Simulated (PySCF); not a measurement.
# PW6B95/jun-cc-pV(D+d)Z (density fitting with aug-cc-pvtz-jkfit) run of Cl2 (chlorine)

Aim: the vertical electron affinity of Cl2 (chlorine) at PW6B95/jun-cc-pV(D+d)Z (density fitting with aug-cc-pvtz-jkfit), from 2 runs. Input form: a Python script.

Program for the calculation: PySCF 2.14.0.

8 further runs of the same task are left out: 2 that didn't finish, 6 set aside as unsound or not needed.

**What is known from experiment.**

Molecular chlorine, $\mathrm{Cl_2}$: measured properties

Chlorine is a diatomic gas under ordinary conditions. The values below are compiled ones from reference works and describe the gaseous molecule.

Spectroscopy gives an equilibrium bond length of $0.1989\ \mathrm{nm}$ [7]. Another compilation has $1.99\ \text{Å}$ [2], and an old value from band spectra is $1.98\ \text{Å}$ [8]. The harmonic constant of the stretching vibration is listed as $559.7\ \mathrm{cm^{-1}}$ [2]. An older spectroscopic value of $564.9\ \mathrm{cm^{-1}}$ [7] is doubtful, since it lies above the usual harmonic constant of about $560\ \mathrm{cm^{-1}}$, and the observed fundamental is lower still.

The spectroscopic dissociation energy $D_0$ is $2.481\ \mathrm{eV}$ [7]. The bond dissociation energy at $298\ \mathrm{K}$, from thermochemical data, is $58.2\ \mathrm{kcal/mol}$ [5], or about $2.5\ \mathrm{eV}$; the same figure is also tabulated simply as the bond energy [6]. The value at $298\ \mathrm{K}$ is expected to exceed $D_0$ by about $0.04\ \mathrm{eV}$, because it includes the thermal enthalpy of the atoms and the molecule. A static calculation without spin-orbit coupling should give a well deeper than $D_0$ by roughly $0.1\ \mathrm{eV}$, about one third of it from zero-point energy and the rest from the spin-orbit lowering of the two free atoms.

The first ionization energy is given as $11.48 \pm 0.01\ \mathrm{eV}$ [1] and as $11.50\ \mathrm{eV}$ [2]. For the electron affinity there are two older values, $2.44\ \mathrm{eV}$ [13] and $2.5\ \mathrm{eV}$ [12]. Both are close to the accepted adiabatic affinity of about $2.4\ \mathrm{eV}$; the vertical affinity is much smaller, as the bond lengthens considerably in the anion.

The mean polarizability volume is $4.50\ \text{Å}^3$ from molar refraction [11]. Other compiled values are $4.6 \times 10^{-30}\ \mathrm{m^3}$ [10] and an older $46.1 \times 10^{-25}\ \mathrm{cm^3}$ [9], which agree with each other at about $4.6\ \text{Å}^3$.

The molar heat capacity of the gas at constant pressure is $34.13\ \mathrm{J\,K^{-1}\,mol^{-1}}$ at $288.15\ \mathrm{K}$ and $1\ \mathrm{atm}$ [4]. At constant volume it is $6.01\ \mathrm{cal\,K^{-1}\,mol^{-1}}$ at room temperature [3], slightly below the usual value of roughly $6.1$ in the same unit.

Sources

[1] a printed reference work, on ionization potentials of molecular species
[2] a printed reference work, on atomic polarizabilities and spectroscopic constants of diatomic molecules
[3] a printed reference work, on kinetic theory and specific heats of gases
[4] a printed reference work, on heat capacities of gases and energy equipartition
[5] a printed reference work, on bond dissociation energies of gaseous molecules
[6] a printed reference work, on lone pairs, electronegativity and diatomic bond energies
[7] a printed reference work, on molecular spectroscopy data for small molecules
[8] a printed reference work, on interatomic potentials and constants of diatomic molecules
[9] a printed reference work, on high-pressure gas chromatography with supercritical mobile phases
[10] a printed reference work, on induced dipole interactions and molecular polarizabilities
[11] a printed reference work, on dipole moments and polarizabilities of small molecules
[12] a printed reference work, on ionization and excitation processes in gas plasmas
[13] a printed reference work, on molecular dipole moments, polarizabilities and electron affinities

This is context; the session makes no direct comparison.

### 1 The structure to begin with

Cl2 has 2 atoms, charge 0, and is taken as a singlet. SMILES: `ClCl`. Geometry: relaxed at GFN2-xTB.

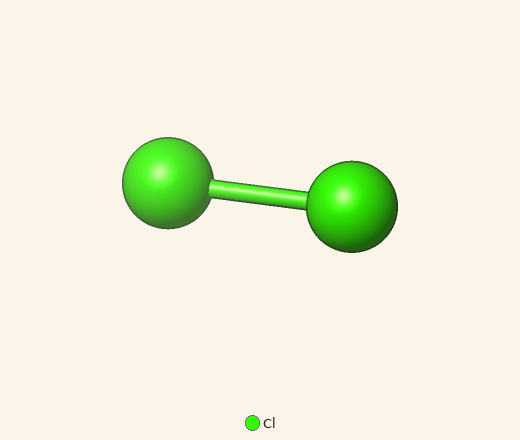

The structure, seen from a chosen angle (chlorine green).

### 2 A single-point energy at PW6B95/jun-cc-pV(D+d)Z (density fitting with aug-cc-pvtz-jkfit)

The input, mol.xyz:

```xyz
2
Cl2
Cl     0.859850    -0.286310     0.440860
Cl    -0.859850     0.286310    -0.440860
```

The input, input.py:

```python
from pyscf import gto, dft

mol = gto.Mole()
mol.atom = 'mol.xyz'
mol.charge = 0
mol.verbose = 4
mol.max_memory = 1860
mol.basis = 'jun-cc-pv(d+d)z'
mol.build()

mf = dft.RKS(mol, xc='pw6b95')
mf = mf.density_fit(auxbasis='aug-cc-pvtz-jkfit')
mf.kernel()

e_final = mf.e_tot
print(f'total energy: {e_final:.8f} hartree')
```

Command:

```bash
OMP_NUM_THREADS=1 python input.py
```

Standard output:

```text
PySCF version 2.14.0

[INPUT] num. atoms = 2
[INPUT] num. electrons = 34
[INPUT] charge = 0
[INPUT] spin (= nelec alpha-beta = 2S) = 0
[INPUT] symmetry False subgroup None
[INPUT] Mole.unit = angstrom
[INPUT] Symbol           X                Y                Z      unit          X                Y                Z       unit  Magmom
[INPUT]  1 Cl     0.859850000000  -0.286310000000   0.440860000000 AA    1.624881008207  -0.541047486724   0.833104659276 Bohr   0.0
[INPUT]  2 Cl    -0.859850000000   0.286310000000  -0.440860000000 AA   -1.624881008207   0.541047486724  -0.833104659276 Bohr   0.0

nuclear repulsion = 75.8738341510311
number of shells = 10
number of NR pGTOs = 100
number of NR cGTOs = 54
basis = jun-cc-pv(d+d)z
ecp = {}

******** <class 'pyscf.df.df_jk.DFRKS'> ********
method = DFRKS
initial guess = minao
damping factor = 0
level_shift factor = 0
DIIS = <class 'pyscf.scf.diis.CDIIS'>
diis_start_cycle = 1
diis_space = 8
diis_damp = 0
SCF conv_tol = 1e-09
SCF conv_tol_grad = None
SCF max_cycles = 50
direct_scf = False
XC library pyscf.dft.libxc version 7.0.0
    S. Lehtola, C. Steigemann, M. J.T. Oliveira, and M. A.L. Marques.,  SoftwareX 7, 1–5 (2018)
XC functionals = pw6b95
    Y. Zhao and D. G. Truhlar.,  J. Phys. Chem. A 109, 5656 (2005)
radial grids:
    Treutler-Ahlrichs [JCP 102, 346 (1995); DOI:10.1063/1.469408] (M4) radial grids

becke partition: Becke, JCP 88, 2547 (1988); DOI:10.1063/1.454033
pruning grids: <function nwchem_prune>
grids dens level: 3
symmetrized grids: False
atomic radii adjust function: <function treutler_atomic_radii_adjust>
small_rho_cutoff = 0
Set gradient conv threshold to 3.16228e-05
Initial guess from minao.
tot grids = 37760
******** <class 'pyscf.df.df.DF'> ********
auxbasis = aug-cc-pvtz-jkfit
init E= -921.210203488966
  HOMO = -0.325290789285425  LUMO = -0.173277541382428  gap/eV = 4.13649
cycle= 1 E= -921.078691366722  delta_E= 0.132  |g|= 0.145  |ddm|= 1.27
  HOMO = -0.330680236406009  LUMO = -0.131799671918472  gap/eV = 5.41182
cycle= 2 E= -921.080775523358  delta_E= -0.00208  |g|= 0.108  |ddm|= 0.134
  HOMO = -0.326366178941035  LUMO = -0.125160242579714  gap/eV = 5.47509
cycle= 3 E= -921.082880145869  delta_E= -0.0021  |g|= 0.015  |ddm|= 0.0652
  HOMO = -0.329260761883482  LUMO = -0.127303937508546  gap/eV = 5.49553
cycle= 4 E= -921.082925164718  delta_E= -4.5e-05  |g|= 0.00233  |ddm|= 0.0123
  HOMO = -0.328583154204264  LUMO = -0.126533723049173  gap/eV = 5.49805
cycle= 5 E= -921.082926643028  delta_E= -1.48e-06  |g|= 0.000209  |ddm|= 0.00297
  HOMO = -0.328636439799892  LUMO = -0.126577384252737  gap/eV = 5.49831
cycle= 6 E= -921.082926656499  delta_E= -1.35e-08  |g|= 4.59e-06  |ddm|= 0.00025
  HOMO = -0.328635541175903  LUMO = -0.126576420289468  gap/eV = 5.49831
cycle= 7 E= -921.08292665651  delta_E= -1.16e-11  |g|= 1.04e-06  |ddm|= 7.99e-06
  HOMO = -0.328635733122122  LUMO = -0.126576627924091  gap/eV = 5.49831
Extra cycle  E= -921.082926656507  delta_E= 2.96e-12  |g|= 1.01e-06  |ddm|= 1.23e-06
converged SCF energy = -921.082926656507
total energy: -921.08292666 hartree
```

Run time: 2.1 s. Hardware: 1 thread of Intel Xeon 6975P-C (Granite Rapids), shared host; peak memory 0.22 GiB.

### 3 The doublet anion

The input, start.xyz:

```xyz
2

Cl     0.859850    -0.286310     0.440860
Cl    -0.859850     0.286310    -0.440860
```

The input, job.py:

```python
from pyscf import gto, dft

system = gto.M(
    atom='start.xyz',
    charge=-1,
    spin=1,
    basis='jun-cc-pv(d+d)z',
    max_memory=1860,
    verbose=4,
)

mf = dft.UKS(system)
mf.xc = 'pw6b95'
mf = mf.density_fit(auxbasis='aug-cc-pvtz-jkfit')
mf.kernel()
if not mf.converged:
    mf = mf.newton().run(mf.mo_coeff, mf.mo_occ)

etot = mf.e_tot
print(f'total energy: {etot:.8f} hartree')
```

Command:

```bash
OMP_NUM_THREADS=1 python job.py
```

Standard output:

```text
PySCF version 2.14.0

[INPUT] num. atoms = 2
[INPUT] num. electrons = 35
[INPUT] charge = -1
[INPUT] spin (= nelec alpha-beta = 2S) = 1
[INPUT] symmetry False subgroup None
[INPUT] Mole.unit = angstrom
[INPUT] Symbol           X                Y                Z      unit          X                Y                Z       unit  Magmom
[INPUT]  1 Cl     0.859850000000  -0.286310000000   0.440860000000 AA    1.624881008207  -0.541047486724   0.833104659276 Bohr   0.0
[INPUT]  2 Cl    -0.859850000000   0.286310000000  -0.440860000000 AA   -1.624881008207   0.541047486724  -0.833104659276 Bohr   0.0

nuclear repulsion = 75.8738341510311
number of shells = 10
number of NR pGTOs = 100
number of NR cGTOs = 54
basis = jun-cc-pv(d+d)z
ecp = {}

******** <class 'pyscf.df.df_jk.DFUKS'> ********
method = DFUKS
initial guess = minao
damping factor = 0
level_shift factor = 0
DIIS = <class 'pyscf.scf.diis.CDIIS'>
diis_start_cycle = 1
diis_space = 8
diis_damp = 0
SCF conv_tol = 1e-09
SCF conv_tol_grad = None
SCF max_cycles = 50
direct_scf = False
number electrons alpha = 18  beta = 17
XC library pyscf.dft.libxc version 7.0.0
    S. Lehtola, C. Steigemann, M. J.T. Oliveira, and M. A.L. Marques.,  SoftwareX 7, 1–5 (2018)
XC functionals = pw6b95
    Y. Zhao and D. G. Truhlar.,  J. Phys. Chem. A 109, 5656 (2005)
radial grids:
    Treutler-Ahlrichs [JCP 102, 346 (1995); DOI:10.1063/1.469408] (M4) radial grids

becke partition: Becke, JCP 88, 2547 (1988); DOI:10.1063/1.454033
pruning grids: <function nwchem_prune>
grids dens level: 3
symmetrized grids: False
atomic radii adjust function: <function treutler_atomic_radii_adjust>
small_rho_cutoff = 0
Set gradient conv threshold to 3.16228e-05
tot grids = 37760
******** <class 'pyscf.df.df.DF'> ********
auxbasis = aug-cc-pvtz-jkfit
init E= -921.210203488966
[... the frontier-level lines of each cycle are left out ...]

cycle= 1 E= -921.081409609168  delta_E= 0.129  |g|= 0.23  |ddm|= 1.34
cycle= 2 E= -921.072603379589  delta_E= 0.00881  |g|= 0.285  |ddm|= 3.89
cycle= 3 E= -921.124498637217  delta_E= -0.0519  |g|= 0.035  |ddm|= 2.45
cycle= 4 E= -921.124921225093  delta_E= -0.000423  |g|= 0.00395  |ddm|= 0.0395
cycle= 5 E= -921.124932945004  delta_E= -1.17e-05  |g|= 0.00043  |ddm|= 0.0507
cycle= 6 E= -921.124933255896  delta_E= -3.11e-07  |g|= 0.000176  |ddm|= 0.0125
cycle= 7 E= -921.124933282814  delta_E= -2.69e-08  |g|= 2.22e-05  |ddm|= 0.00116
cycle= 8 E= -921.124933283648  delta_E= -8.34e-10  |g|= 2.7e-06  |ddm|= 0.000417
Extra cycle  E= -921.124933283654  delta_E= -6.14e-12  |g|= 1.84e-06  |ddm|= 2.08e-05
converged SCF energy = -921.124933283654  <S^2> = 0.75185378  2S+1 = 2.0018529
total energy: -921.12493328 hartree
```

It took 3.3 s on 1 thread of Intel Xeon 6975P-C (Granite Rapids), shared host; peak memory 0.22 GiB.

### 4 Results

At PW6B95/jun-cc-pV(D+d)Z (density fitting with aug-cc-pvtz-jkfit):

| quantity | value |
| --- | --- |
| singlet Cl2: total energy | -921.08293 Eh |
| singlet Cl2: dipole moment | 0.00 D |
| singlet Cl2: HOMO energy | -8.94 eV |
| singlet Cl2: LUMO energy | -3.44 eV |
| singlet Cl2: HOMO–LUMO gap | 5.50 eV |
| doublet anion: total energy | -921.12493 Eh |
| doublet anion: HOMO energy (highest over α and β) | 1.02 eV |
| doublet anion: LUMO energy (lowest over α and β) | 3.72 eV |
| doublet anion: ⟨S²⟩ | 0.752 |
| vertical electron affinity (to the doublet anion) | 1.143 eV |

In words: At fixed nuclei the extra electron is bound by 1.14 eV (26 kcal/mol). The HOMO (doublet anion) lies at positive energy, 1.02 eV; only total energies tell whether the electron is bound.
